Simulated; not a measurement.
# CH2Cl2 (dichloromethane): RPA@PBE/STO-3G

What is the energy change on altering one bond length of CH2Cl2 (dichloromethane) at RPA@PBE/STO-3G? 

The calculation is run with an electronic-structure code.

56 further runs of the same task are left out: 4 that didn't finish, 52 set aside as unsound or not needed.

**Experimental background.**

The compiled enthalpy of formation of gaseous CH₂Cl₂ from the elements at 298 K is −22.1 kcal/mol [1] or −95.40 kJ/mol [2], the former being about 3 kJ/mol less negative. The compiled value for 0 K is −88.5 kJ/mol [3], and should be compared with the other two only after thermal correction. Vaporisation of the pure liquid at 298.15 K takes 28.56 kJ/mol [2]. Atomization of the gas to C, 2 H and 2 Cl is put at 355 kcal/mol [15], a rounded figure that rests on an older heat of formation. A static atomization energy is larger than the measured enthalpy, because the molecule's zero-point energy of roughly 18 kcal/mol is only partly offset by thermal terms of a few kcal/mol.

Compiled electric dipole moments are 5.40 × 10⁻³⁰ C m [5], an older value, 5.34 × 10⁻³⁰ C m [6] and 1.60 D [7]; the last two agree on conversion. The compiled mean polarizability volume is 6.80 × 10⁻²⁴ cm³ [6]. The first ionisation energy is given as 11.32 eV [8], and gas-phase photoelectron spectroscopy places the Cl 2s level at 277.6 eV [12]. Resonant annihilation of positrons in the low-pressure gas gives a measured binding energy of 32 ± 4 meV for a positron attached to the neutral molecule [4].

For ³⁵Cl, the compiled quadrupole coupling components along the a, b and c inertial axes are −41.8, 2.6 and 39.2 MHz [13]. The b component is an old value, and later work gives a somewhat smaller one. These axes do not follow the C–Cl bonds, so a computed tensor has to be rotated into the inertial frame before comparison. An older coupling constant along the bond, from hyperfine structure in the microwave rotational spectrum of the gas, has a magnitude of 78.4 MHz [14]. This is exactly twice the c component, which suggests that it was derived from the same kind of data by assuming a field gradient symmetric about the bond, so it should not be taken as an independent check.

Compiled NMR parameters are a methylene ¹H shift of 5.3 ppm [11], a one-bond C–H coupling of 178.0 Hz [9] and a geminal H–H coupling of −7.5 Hz [10]. They most likely refer to the liquid or a solution rather than the gas, and so serve as general guides rather than fine tests of a calculation on the isolated molecule.

Sources

[1] a printed reference work, on standard thermodynamic properties of inorganic and organic compounds
[2] a printed reference work, on physical properties of chlorinated organic solvents
[3] a printed reference work, on enthalpies of formation of small atmospheric molecules
[4] "Effect of chlorination on positron binding to hydrocarbons: experiment and theory" (2021, arXiv:2104.05338)
[5] a printed reference work, on molecular polarisabilities and hyperpolarisabilities of small molecules
[6] a printed reference work, on molecular dipole moments, polarizabilities and electron affinities
[7] a printed reference work, on intermolecular forces, dipole moments and molecular polarizabilities
[8] a printed reference work, on gas-phase proton affinities and ionisation energies
[9] a printed reference work, on carbon-13 NMR shifts and coupling constants
[10] a printed reference work, on proton NMR spin systems and coupling constants
[11] a printed reference work, on proton NMR shifts, units and azeotrope tables
[12] a printed reference work, on core-electron binding energies of compounds by photoelectron spectroscopy
[13] a printed reference work, on nuclear quadrupole coupling constants in molecules
[14] a printed reference work, on nuclear quadrupole resonance coupling constants and chemical shifts
[15] a printed reference work, on atomization energies and formation heats of organic molecules

This is context; the session makes no direct comparison.

### Step 1. Starting point

CH2Cl2 has 5 atoms, charge 0, and is taken as a singlet. SMILES: `ClCCl`. The shape is that of a PBE0-D4/def2-TZVP optimisation.

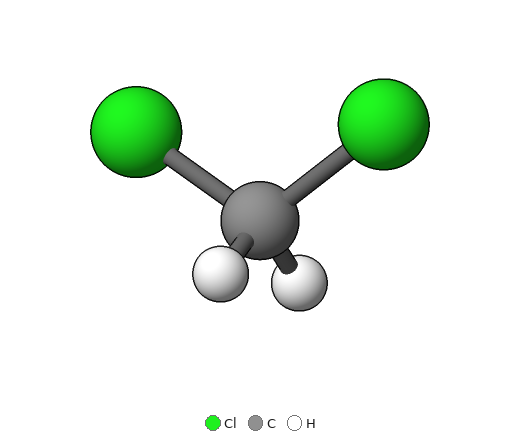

Viewed from a chosen angle; chlorine green, carbon grey, hydrogen white.

### Step 2. A single-point energy at RPA@PBE/STO-3G

Input file run.yaml:

```yaml
basis:
  gaussian: {orbitals: STO-3G}
crystal:
  periodic: [false, false, false]
  atoms:
    - symbol: Cl
      position_ang: [1.630750, -0.338670, 0.265360]
    - symbol: C
      position_ang: [-0.101090, -0.082670, 0.062890]
    - symbol: Cl
      position_ang: [-0.474220, 1.284450, -0.984760]
    - symbol: H
      position_ang: [-0.525010, -0.976700, -0.384090]
    - symbol: H
      position_ang: [-0.530410, 0.113600, 1.040610]
correlation: {method: rpa, frozen_orbitals: {C: 1, Cl: 5, H: 0}}
hamiltonian: {xc: {name: PBE}}
accuracy: high
```

On the command line:

```console
$ dft run run.yaml --threads 1 --pin off --max-ram 3480MiB --events-out events.jsonl --progress --plain --runs-dir runs
```

What it wrote:

```text
Warning: RAYON_NUM_THREADS=1 ignored (pool sized by the plan → 1); use --threads N
Functional definition: PBE
  name "PBE"
  parameter kappa = 0.804
  parameter beta = 0.06672455060314922
  exchange = pbe_x(kappa = kappa, mu = beta*pi^2/3)
  correlation = pbe_c(beta = beta)
457 factors; integrals over basis functions are off by at most 2.8e-9 eV
mean field evaluation 1: about -25814.8131 eV, gradient 2.3e1 eV
mean field evaluation 2: about -25814.7808 eV, gradient 2.3e1 eV
mean field evaluation 4: about -25816.4538 eV, gradient 3.8e-1 eV
mean field evaluation 8: about -25816.4546 eV, gradient 2.5e-4 eV
mean field evaluation 16: about -25816.4546 eV, gradient 3.7e-8 eV
mean field -25816.45461202 eV, -948.7372079701 hartree, gradient 3.7e-8 eV, S^2 0.000000; 0 other end points of the search recorded, 0 dependent functions left out
11 core orbitals not correlated: weight in the atoms' cores, before any rotation towards them, 1.000 or more for the frozen orbitals, at most 0.000 for the correlated occupied ones
reference -25788.32066460 eV, -947.7033044726 hartree; 10, 10 occupied and 4, 4 virtual orbitals, 457 factors
Total energy: -25792.38395839 eV, -947.8526277650 hartree
```

Run time: 1.7 s. Hardware: 1 thread of Intel Xeon Platinum 8375C at 2.90GHz (Ice Lake), shared host; peak memory 0.12 GiB.

### Step 3. The distorted shape

Input file in.yaml:

```yaml
crystal:
  periodic: [false, false, false]
  atoms:
    - {symbol: Cl, position_ang: [2.063700, -0.402669, 0.315976]}
    - {symbol: C, position_ang: [-0.101090, -0.082670, 0.062890]}
    - {symbol: Cl, position_ang: [-0.474220, 1.284450, -0.984760]}
    - {symbol: H, position_ang: [-0.525010, -0.976700, -0.384090]}
    - {symbol: H, position_ang: [-0.530410, 0.113600, 1.040610]}
basis:
  gaussian:
    orbitals: STO-3G
hamiltonian:
  xc: {name: PBE}
correlation:
  method: rpa
  frozen_orbitals: {C: 1, Cl: 5, H: 0}
accuracy: high
```

On the command line:

```console
$ dft run in.yaml --threads 1 --pin off --max-ram 3480MiB --events-out events.jsonl --progress --plain --runs-dir runs
```

What it wrote:

```text
Warning: RAYON_NUM_THREADS=1 ignored (pool sized by the plan → 1); use --threads N
[... 6 set-up lines as earlier in the session ...]
443 factors; integrals over basis functions are off by at most 1.5e-8 eV
mean field evaluation 1: about -25812.6960 eV, gradient 2.7e1 eV
mean field evaluation 2: about -25812.6485 eV, gradient 2.7e1 eV
mean field evaluation 4: about -25815.6038 eV, gradient 2.8e0 eV
mean field evaluation 8: about -25815.6562 eV, gradient 2.0e-1 eV
mean field evaluation 16: about -25815.6564 eV, gradient 1.3e-6 eV
mean field -25815.65639969 eV, -948.7078742082 hartree, gradient 6.3e-8 eV, S^2 0.000000; 0 other end points of the search recorded, 0 dependent functions left out
11 core orbitals not correlated: weight in the atoms' cores, before any rotation towards them, 1.000 or more for the frozen orbitals, at most 0.000 for the correlated occupied ones
reference -25786.74680705 eV, -947.6454662744 hartree; 10, 10 occupied and 4, 4 virtual orbitals, 443 factors
Total energy: -25791.62710937 eV, -947.8248140765 hartree
```

It took 1.7 s on 1 thread of Intel Xeon Platinum 8375C at 2.90GHz (Ice Lake), shared host; peak memory 0.12 GiB.

### Step 4. Results

Level: RPA@PBE/STO-3G, 11 core orbitals frozen.

| quantity | value |
| --- | --- |
| first shape: total energy | -947.85263 Eh |
| first shape: RPA correlation energy (valence) | -149.3 mEh |
| distorted shape: total energy | -947.82481 Eh |
| distorted shape: RPA correlation energy (valence) | -179.3 mEh |
| energy change with the Cl1–C2 bond stretched from 1.762 to 2.203 Å | 0.757 eV |

What this shows: With the Cl1–C2 bond stretched from 1.762 to 2.203 Å the energy rises by 0.76 eV (17.5 kcal/mol). The first shape isn't relaxed at this level, so the change isn't measured from a minimum. The minimal basis adds a large error of its own.
